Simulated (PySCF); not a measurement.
# doublet [Br2]+ at 6 levels

Aim: a comparison of 6 runs (UB2PLYP/aug-cc-pVTZ, UB3LYP/aug-cc-pVTZ, UBHLYP/aug-cc-pVTZ, UCAM-B3LYP/aug-cc-pVTZ, UPBE/aug-cc-pVTZ, UTPSS/aug-cc-pVTZ) of doublet [Br2]+. The job is set up through a Python script.

Program for the calculation: PySCF 2.14.0.

3 further runs of the same task are left out: 3 set aside as unsound or not needed.

**Experimental background.**

Measured properties of the free Br₂ molecule

All values concern gaseous Br₂, and all except those from [15] are compiled in reference works. The equilibrium bond length of the ground state, from molecular spectroscopy, is 228.10 pm [2]. The rotational constants are Bₑ = 0.082107 cm⁻¹ and B₀ = 0.081948 cm⁻¹ [6]. For ⁷⁹Br₂ the harmonic wavenumber ωₑ is 325.321 cm⁻¹ from molecular spectroscopy [2] and 325.26 ± 0.1 cm⁻¹ from resonance Raman scattering of the gas [7]. Another compiled harmonic value is 323.2 cm⁻¹ [8]. The isotopologue matters at this level, since ωₑ of ⁷⁹Br⁸¹Br lies about 2 cm⁻¹ below that of ⁷⁹Br₂.

The spectroscopic dissociation energy D₀ is 1.9707 eV [2]. Spin-orbit coupling stabilises the separated atoms more than the molecule and lowers this energy by roughly 0.3 eV, which is decisive for a calculation that omits it; zero-point motion takes off a further 0.02 eV. At 298 K the bond dissociation energy is given as 46.1 kcal/mol [1] and 193 kJ/mol [3], which agree after conversion.

The formation enthalpy of the gas is 30.91 kJ/mol at 298 K, relative to liquid bromine [4], and 10.922 ± 0.03 kcal/mol at 0 K [5], where the stable element is solid. Both therefore include the cohesion of a condensed phase.

The first ionisation potential is 10.52 eV [12], and the average dipole polarizability is 7.02 × 10⁻²⁴ cm³ [11].

Two Rydberg states were reached from the ground state by (2+1) REMPI in a supersonic jet in helium, at a rotational temperature of about 25 K. The v = 1 level of [²Π₁/₂]c 5d; 0g⁺ was excited at a two-photon energy of about 81405 cm⁻¹ [15]. For the v = 2 level of [²Π₃/₂]c 6d; 0g⁺ the one-photon energy was 40666.5 cm⁻¹ [15], and the transition takes two such photons. These are energies of single vibronic levels, not vertical excitation energies.

Two other bond lengths are 2.284 Å [10] and an average length of 2.286 Å [9]; the equilibrium length above is the one to compare with a calculated energy minimum.

The electron affinity is less certain. It is given as 2.6 eV [14] and 2.53 eV [13], the latter an older value that later measurements place slightly lower.

An absorption maximum of 483 nm is given for ⁷⁹Br₂ [7]. It belongs to the ³Π(0u⁺) component and is not the maximum of the visible band as a whole, which lies near 415 nm.

Sources

[1] a printed reference work, on bond dissociation energies of gaseous molecules
[2] a printed reference work, on vibration-rotation spectra and constants of diatomic molecules
[3] a printed reference work, on chemical bond energies of small molecules
[4] a printed reference work, on standard thermodynamic data and third law
[5] a printed reference work, on enthalpies of formation of small gas molecules
[6] a printed reference work, on rotational constants and moments of inertia of molecules
[7] a printed reference work, on resonance Raman spectroscopy of diatomic species
[8] a printed reference work, on vibrational spectra and constants of diatomic molecules
[9] a printed reference work, on bond lengths and bond energies of small molecules
[10] a printed reference work, on preparation and properties of halogen fluorides
[11] a printed reference work, on average electric dipole polarizabilities of molecules
[12] a printed reference work, on ionic radii, ionisation potentials and electron affinities
[13] a printed reference work, on electron affinities and ionization energies of molecules
[14] a printed reference work, on molecular dipole moments, polarizabilities and electron affinities
[15] "Predissociation Dynamics of Br2 in the [2Π1/2]c5d; 0g+ and [2Π3/2]c6d; 0g+ Rydberg States by Velocity Map Imaging Study" (2022, doi:10.1021/acsomega.2c02921)

The runs below aren't set against these values.

### 1 Starting point

[Br2]+: 2 atoms, total charge +1, spin state doublet. As SMILES of the parent species, `BrBr`. Geometry: relaxed at PBE0-D4/def2-TZVP. That shape belongs to the parent species and isn't relaxed for this state.

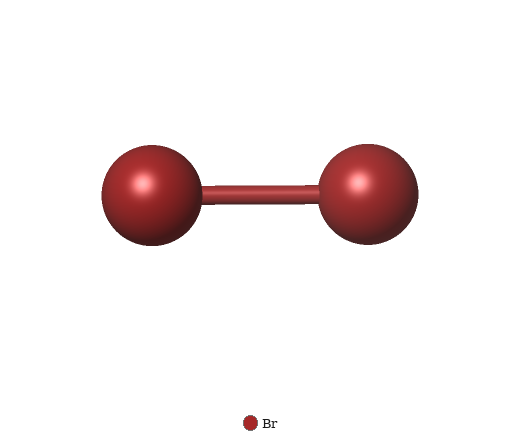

The structure, seen from a chosen angle (bromine red).

### 2 The energy at UB2PLYP/aug-cc-pVTZ (run 1)

The input, input.py:

```python
from pyscf import gto, dft, mp

molecule = gto.M(
    atom='''
Br     1.838666    -0.614898     0.942066
Br    -1.838666     0.614898    -0.942066
''',
    basis='aug-cc-pvtz',
    verbose=4,
    unit='bohr',
    charge=1,
    spin=1,
    max_memory=1860,
)

mf = dft.UKS(molecule, xc='0.53*HF + 0.47*B88, 0.73*LYP')
mf.grids.level = 5
mf.conv_tol = 1e-10
mf.kernel()
if not mf.converged:
    mf = mf.newton().run(mf.mo_coeff, mf.mo_occ)

pt = mp.MP2(mf, frozen=18).run()
e_tot = mf.e_tot + 0.27 * pt.e_corr
print('PT2 part  %.8f' % (0.27 * pt.e_corr))
print('E(%s) = %.9f' % ('B2PLYP', e_tot))
```

Launch:

```bash
$ OMP_NUM_THREADS=1 python input.py
```

Output:

```text
PySCF version 2.14.0

[INPUT] num. atoms = 2
[INPUT] num. electrons = 69
[INPUT] charge = 1
[INPUT] spin (= nelec alpha-beta = 2S) = 1
[INPUT] symmetry False subgroup None
[INPUT] Mole.unit = bohr
[INPUT] Symbol           X                Y                Z      unit          X                Y                Z       unit  Magmom
[INPUT]  1 Br     0.972980145693  -0.325390008640   0.498519858383 AA    1.838666000000  -0.614898000000   0.942066000000 Bohr   0.0
[INPUT]  2 Br    -0.972980145693   0.325390008640  -0.498519858383 AA   -1.838666000000   0.614898000000  -0.942066000000 Bohr   0.0

nuclear repulsion = 284.153740825123
number of shells = 28
number of NR pGTOs = 254
number of NR cGTOs = 118
basis = aug-cc-pvtz
ecp = {}

[... 35 lines left out ...]
WARN: beta  nocc = 34  HOMO -0.300093410578066 >= LUMO -0.30009339962626
[... 1 line left out ...]
WARN: HOMO -0.300093399626259 >= LUMO -0.30009339962626
[... 38 lines left out ...]
converged SCF energy = -5147.07023676943  <S^2> = 0.75868279  2S+1 = 2.008664
[... 1 line left out ...]
******** <class 'pyscf.mp.ump2.UMP2'> ********
nocc = (np.int64(17), np.int64(16)), nmo = (100, 100)
frozen orbitals 18
E(UMP2) = -5147.61697858889  E_corr = -0.546741819458039
E(SCS-UMP2) = -5147.5850383928  E_corr = -0.514801623370596
E_corr(same-spin) = -0.16302526151429
E_corr(oppo-spin) = -0.383716557943749
PT2 part  -0.14762029
E(B2PLYP) = -5147.217857061
```

It took 23 s on 1 thread of Arm Neoverse V2, shared host; peak memory 0.63 GiB.

### 3 A single-point energy at UB3LYP/aug-cc-pVTZ (run 2)

The input, run.py:

```python
from pyscf import gto, dft

system = gto.Mole()
system.atom = 'Br 0.972980 -0.325390 0.498520; Br -0.972980 0.325390 -0.498520'
system.verbose = 3
system.charge = 1
system.basis = 'aug-cc-pvtz'
system.max_memory = 1860
system.spin = 1
system.build()

ks = dft.UKS(system)
ks.xc = 'b3lyp'
ks.grids.level = 5
ks.conv_tol = 1e-10
ks.kernel()
if not ks.converged:
    ks = ks.newton().run(ks.mo_coeff, ks.mo_occ)

energy = ks.e_tot
print('E = %.10f Eh' % energy)
```

Launch:

```bash
$ OMP_NUM_THREADS=1 python run.py
```

Output:

```text
WARN: HOMO -0.281804562677996 >= LUMO -0.281804562677997

converged SCF energy = -5148.06643492462  <S^2> = 0.7531014  2S+1 = 2.003099
E = -5148.0664349246 Eh
```

Run time: 21 s. Hardware: 1 thread of Arm Neoverse V2, shared host; peak memory 0.63 GiB.

### 4 A single-point energy at UBHLYP/aug-cc-pVTZ (run 3)

The input, calc.py:

```python
from pyscf import gto, dft

mol = gto.M(
    atom=[
    ('Br', (0.972980, -0.325390, 0.498520)),
    ('Br', (-0.972980, 0.325390, -0.498520)),
],
    spin=1,
    max_memory=1860,
    charge=1,
    verbose=3,
    basis='aug-cc-pvtz',
)

myscf = dft.UKS(mol)
myscf.xc = 'bhandhlyp'
myscf.conv_tol = 1e-10
myscf.grids.level = 5
myscf.kernel()
if not myscf.converged:
    myscf = myscf.newton().run(myscf.mo_coeff, myscf.mo_occ)

e_tot = myscf.e_tot
print('E = %.10f Eh' % e_tot)
```

Launch:

```bash
$ OMP_NUM_THREADS=1 python calc.py
```

Output:

```text
WARN: HOMO -0.306783887157372 >= LUMO -0.306783887157373

converged SCF energy = -5147.98536861643  <S^2> = 0.75752903  2S+1 = 2.0075149
E = -5147.9853686164 Eh
```

Run time: 21 s. Hardware: 1 thread of Arm Neoverse V2, shared host; peak memory 0.63 GiB.

Runs 4 to 5 aren't shown in full; the table further down has their settings and results.

### 5 The energy at UTPSS/aug-cc-pVTZ (run 6)

The input, mol.xyz:

```xyz
2
Br2
Br     0.972980    -0.325390     0.498520
Br    -0.972980     0.325390    -0.498520
```

The input, run.py:

```python
from pyscf import gto, dft

mol = gto.M(
    atom='mol.xyz',
    spin=1,
    verbose=3,
    charge=1,
    basis='aug-cc-pvtz',
    max_memory=1860,
)

calc0 = dft.UKS(mol)
calc0.xc = 'tpss'
calc0.grids.level = 5
calc0.conv_tol = 1e-10
calc0.kernel()
if not calc0.converged:
    calc0 = calc0.newton().run(calc0.mo_coeff, calc0.mo_occ)

energy = calc0.e_tot
print('E(%s) = %.9f' % ('TPSS', energy))
```

Launch:

```bash
$ OMP_NUM_THREADS=1 python run.py
```

Output:

```text
WARN: HOMO -0.570889413239546 >= LUMO -0.570754598971739

converged SCF energy = -5147.83348827955  <S^2> = 0.75214481  2S+1 = 2.0021437
E(TPSS) = -5147.833488280
```

It took 38 s on 1 thread of Arm Neoverse V2, shared host; peak memory 0.68 GiB.

### 6 Overview of the runs

```csv
run,level,frozen core orbitals,energy (Eh),HOMO energy (eV),LUMO energy (eV),⟨S²⟩,wall time
1,UB2PLYP/aug-cc-pVTZ,18,-5147.217857,-16.26,-11.76,0.759,23 s
2,UB3LYP/aug-cc-pVTZ,–,-5148.066435,-14.89,-13.24,0.753,21 s
3,UBHLYP/aug-cc-pVTZ,–,-5147.985369,-16.34,-12.13,0.758,21 s
4,UCAM-B3LYP/aug-cc-pVTZ,–,-5148.253699,-16.52,-11.99,0.755,54 s
5,UPBE/aug-cc-pVTZ,–,-5147.247776,-13.82,-13.79,0.752,24 s
6,UTPSS/aug-cc-pVTZ,–,-5147.833488,-13.97,-13.82,0.752,38 s
```

### 7 What came out

| quantity | value |
| --- | --- |
| run 6: total energy | -5147.83349 Eh |
| run 6: HOMO energy (highest over α and β) | -13.97 eV |
| run 6: LUMO energy (lowest over α and β) | -13.82 eV |
| run 6: ⟨S²⟩ | 0.752 |

In words: Totals of different functionals can't be ranked against each other. All runs together took 3 min, the longest 54 s.
